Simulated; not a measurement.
# HBr (hydrogen bromide) at CCSDT(Q)/STO-3G

Aim: the vertical ionisation energy of HBr (hydrogen bromide) at CCSDT(Q)/STO-3G, from 2 runs. 

The calculation is run with an electronic-structure code.

35 further runs of the same task are left out: 4 that didn't finish, 31 set aside as unsound or not needed.

**Experimental background.**

Compiled equilibrium bond lengths of gaseous HBr are 0.1414 nm from spectroscopy [12] and 1.4145 Å from microwave spectroscopy [14]; a bond length of 1.41 Å is also tabulated [13]. Rotational constants were obtained from infrared line positions of the gas in an absorption cell, with a grating spectrometer that fully separated the lines of the two bromine isotopes [8]. For H⁷⁹Br, B₀ is 8.3516 ± 0.0001 cm⁻¹ and B₁ is 8.1190 ± 0.0001 cm⁻¹; for H⁸¹Br they are 8.3490 ± 0.0002 and 8.1165 ± 0.0002 cm⁻¹ [8]. The derived equilibrium constant of H⁷⁹Br, Bₑ = 8.4678 ± 0.0001 cm⁻¹ [8], is the one that corresponds to a calculated minimum-energy geometry. A compiled B of 8.46 cm⁻¹ [7] lies close to this equilibrium constant and well above B₀. The same infrared study places the fundamental of H⁷⁹Br at 2558.939 ± 0.001 cm⁻¹, and the first overtone at 5027.378 cm⁻¹ for H⁷⁹Br and 5026.636 cm⁻¹ for H⁸¹Br [8]. It also quotes a third overtone of H⁷⁹Br at 9694.495 cm⁻¹ from earlier photographic work [8]. Anharmonic analysis of the band centres gives a harmonic frequency ωₑ of 2649.855 cm⁻¹ for H⁷⁹Br [8]. Anharmonicity thus lowers the fundamental by about 91 cm⁻¹, and a harmonic calculation belongs beside ωₑ. Of the compiled stretching frequencies, 2558 cm⁻¹ for the vapour [18] matches the fundamental and 2650 cm⁻¹ [12] the harmonic value.

The compiled dissociation energies are 87.5 kcal/mol at 298 K [1], 87 kcal/mol [3] and 362 kJ/mol [2], which agree to within about 4 kJ/mol. A static well depth computed without spin-orbit coupling lies higher than the dissociation energy at absolute zero for two reasons: the zero-point energy of the molecule takes away about 16 kJ/mol, and the spin-orbit stabilisation of the free bromine atom about 15 kJ/mol more. At 298 K, thermal enthalpy restores about 4 kJ/mol. The enthalpy of formation of the gas from the elements is compiled as −36.2 kJ/mol [4, 5] and as −8.66 kcal/mol [6], the same value in different units; at 298 K the reference state of bromine is the liquid, so a calculation that starts from gaseous Br₂ must also include its vaporisation. The permanent dipole moment is compiled as 2.74 × 10⁻³⁰ C m [9], 0.82 D [10] and 0.827 D [11], which agree to about one per cent. Mean polarisability volumes are 3.49 Å³ from molar refraction [16], 3.58 × 10⁻²⁴ cm³ in an older compilation [15] and 3.61 × 10⁻²⁴ cm³ [17]; 1 Å³ equals 10⁻²⁴ cm³, so these values span 0.12 Å³. For the deuterated molecule DBr, the magnitude of the ⁷⁹Br nuclear quadrupole coupling is compiled as 533 MHz [19]. Comparison with a computed electric field gradient also requires the quadrupole moment of the ⁷⁹Br nucleus.

Sources

[1] a printed reference work, on bond dissociation energies of gaseous molecules
[2] a printed reference work, on chemical bonds, bond energies and intermolecular forces
[3] a printed reference work, on electronegativity, bond polarity and oxidation numbers
[4] a printed reference work, on thermochemical and physical properties of inorganic compounds
[5] a printed reference work, on standard thermodynamic data of elements and compounds
[6] a printed reference work, on heats and free energies of formation of compounds
[7] a printed reference work, on rotational energy levels and spectroscopy of linear molecules
[8] "Infrared Spectrum of Hydrobromic Aid" (1960, doi:10.6028/jres.064A.039)
[9] a printed reference work, on preparation and properties of halogens and hydrogen halides
[10] a printed reference work, on bond lengths and dipole moments of small molecules
[11] a printed reference work, on permittivity and dipole moments of gases
[12] a printed reference work, on molecular spectroscopy data for small molecules
[13] a printed reference work, on bond energies and bond lengths of simple molecules
[14] a printed reference work, on bond lengths and angles of gas-phase inorganic molecules
[15] a printed reference work, on heats of formation and intermolecular forces of molecules
[16] a printed reference work, on dipole moments and polarizabilities of small molecules
[17] a printed reference work, on molecular dipole moments, polarizabilities and electron affinities
[18] a printed reference work, on XH stretching frequencies of simple hydrides
[19] a printed reference work, on nuclear quadrupole coupling in diatomic halides

This is context; the session makes no direct comparison.

### 1 The system as given

HBr: 2 atoms, total charge 0, spin state singlet. SMILES: `Br`. The shape is that of a GFN2-xTB optimisation.

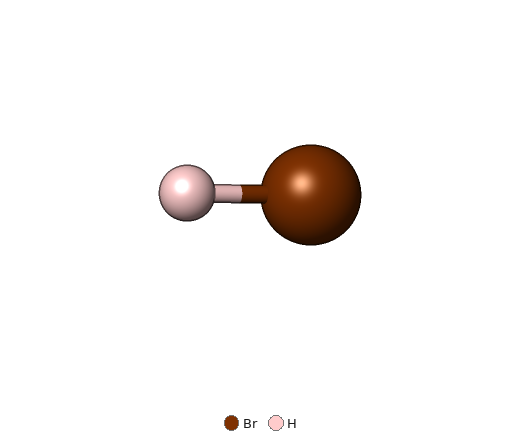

Viewed from a chosen angle; bromine brown, hydrogen pink.

### 2 The energy at CCSDT(Q)/STO-3G

job.yaml

```yaml
basis:
  gaussian: {orbitals: STO-3G}
crystal:
  periodic: [false, false, false]
  atoms:
    - {symbol: Br, position_ang: [-0.594900, 0.214950, -0.300840]}
    - {symbol: H, position_ang: [0.594900, -0.214950, 0.300840]}
correlation: {method: ccsdt_q, frozen_orbitals: {Br: 9, H: 0}}
accuracy: high
scf: {omitted_lower_state_checks: [cluster_reference, increment]}
```

On the command line:

```bash
dft run job.yaml --threads 1 --pin off --max-ram 2610MiB --events-out events.jsonl --progress --plain --runs-dir runs
```

The log of the run (excerpt; [...] marks lines left out):

```text
Warning: RAYON_NUM_THREADS=1 ignored (pool sized by the plan → 1); use --threads N
Functional definition: HF
  name "HF"
[...]
211 factors; integrals over basis functions are off by at most 9.3e-9 eV
[...]
mean field -69259.18550002 eV, -2545.2281215635 hartree, gradient 1.9e-8 eV, S^2 0.000000; 0 other end points of the search recorded, 0 dependent functions left out
9 core orbitals not correlated: weight in the atoms' cores, before any rotation towards them, 1.000 or more for the frozen orbitals, at most 0.000 for the correlated occupied ones
reference -69259.18550002 eV, -2545.2281215635 hartree; 9, 9 occupied and 1, 1 virtual orbitals, 211 factors
second order -0.35920879 eV of doubles, -0.00000000 eV of singles
cycle   1  -0.46995772 eV  change   -1.1e-1 eV  update   2.9e-2
[...]
cycle  12  -0.53366087 eV  change   1.6e-10 eV  update  4.9e-11
perturbative correction 0.00000000 eV, 0.0000000000 hartree
Total energy: -69259.71916088 eV, -2545.2477332387 hartree
Checks for a lower state left out: cluster_reference, increment
```

It took 0.16 s on 1 thread of Arm Neoverse V1, shared host.

### 3 The doublet cation

run.yaml

```yaml
basis:
  gaussian:
    orbitals: STO-3G
crystal:
  periodic: [false, false, false]
  atoms:
    - {symbol: Br, position_ang: [-0.594900, 0.214950, -0.300840]}
    - {symbol: H, position_ang: [0.594900, -0.214950, 0.300840]}
total_charge: 1
magnetization:
  spin_polarized: true
  initial_magnetization: 1
correlation:
  method: ccsdt_q
  frozen_orbitals: {Br: 9, H: 0}
accuracy: high
scf:
  omitted_lower_state_checks: [cluster_reference, increment]
```

On the command line:

```bash
dft run run.yaml --threads 1 --pin off --max-ram 2610MiB --events-out events.jsonl --progress --plain --runs-dir runs
```

The log of the run (excerpt; [...] marks lines left out):

```text
Warning: RAYON_NUM_THREADS=1 ignored (pool sized by the plan → 1); use --threads N
Functional definition: HF
  name "HF"
[...]
211 factors; integrals over basis functions are off by at most 9.3e-9 eV
[...]
mean field -69250.35980384 eV, -2544.9037832115 hartree, gradient 9.0e-9 eV, S^2 0.752629; 2 other end points of the search recorded, 0 dependent functions left out
9 core orbitals not correlated: weight in the atoms' cores, before any rotation towards them, 1.000 or more for the frozen orbitals, at most 0.000 for the correlated occupied ones
reference -69250.35980384 eV, -2544.9037832115 hartree; 9, 8 occupied and 1, 2 virtual orbitals, 211 factors
second order -0.32412976 eV of doubles, -0.00000000 eV of singles
cycle   1  -0.42624833 eV  change   -1.0e-1 eV  update   2.8e-2
[...]
cycle  20  -0.49185690 eV  change   4.3e-11 eV  update  1.4e-10
perturbative correction 0.00000000 eV, 0.0000000000 hartree
Total energy: -69250.85166075 eV, -2544.9218586192 hartree
Checks for a lower state left out: cluster_reference, increment
```

Wall time 0.48 s (1 thread of Arm Neoverse V1, shared host).

### 4 Results

Level: CCSDT(Q)/STO-3G, 9 core orbitals frozen.

| quantity | value |
| --- | --- |
| singlet HBr: total energy | -2545.24773 Eh |
| singlet HBr: correlation energy (9 core orbitals frozen) | -19.6 mEh |
| singlet HBr: T1 diagnostic | 0.002 |
| doublet cation: total energy | -2544.92186 Eh |
| doublet cation: correlation energy (9 core orbitals frozen) | -18.1 mEh |
| doublet cation: ⟨S²⟩ of the reference determinant | 0.753 |
| doublet cation: T1 diagnostic | 0.003 |
| vertical ionisation energy (to the doublet cation) | 8.868 eV |

Removing an electron at fixed nuclei costs 8.87 eV (204 kcal/mol). In a minimal basis such a difference can be off by several eV, whatever the method.
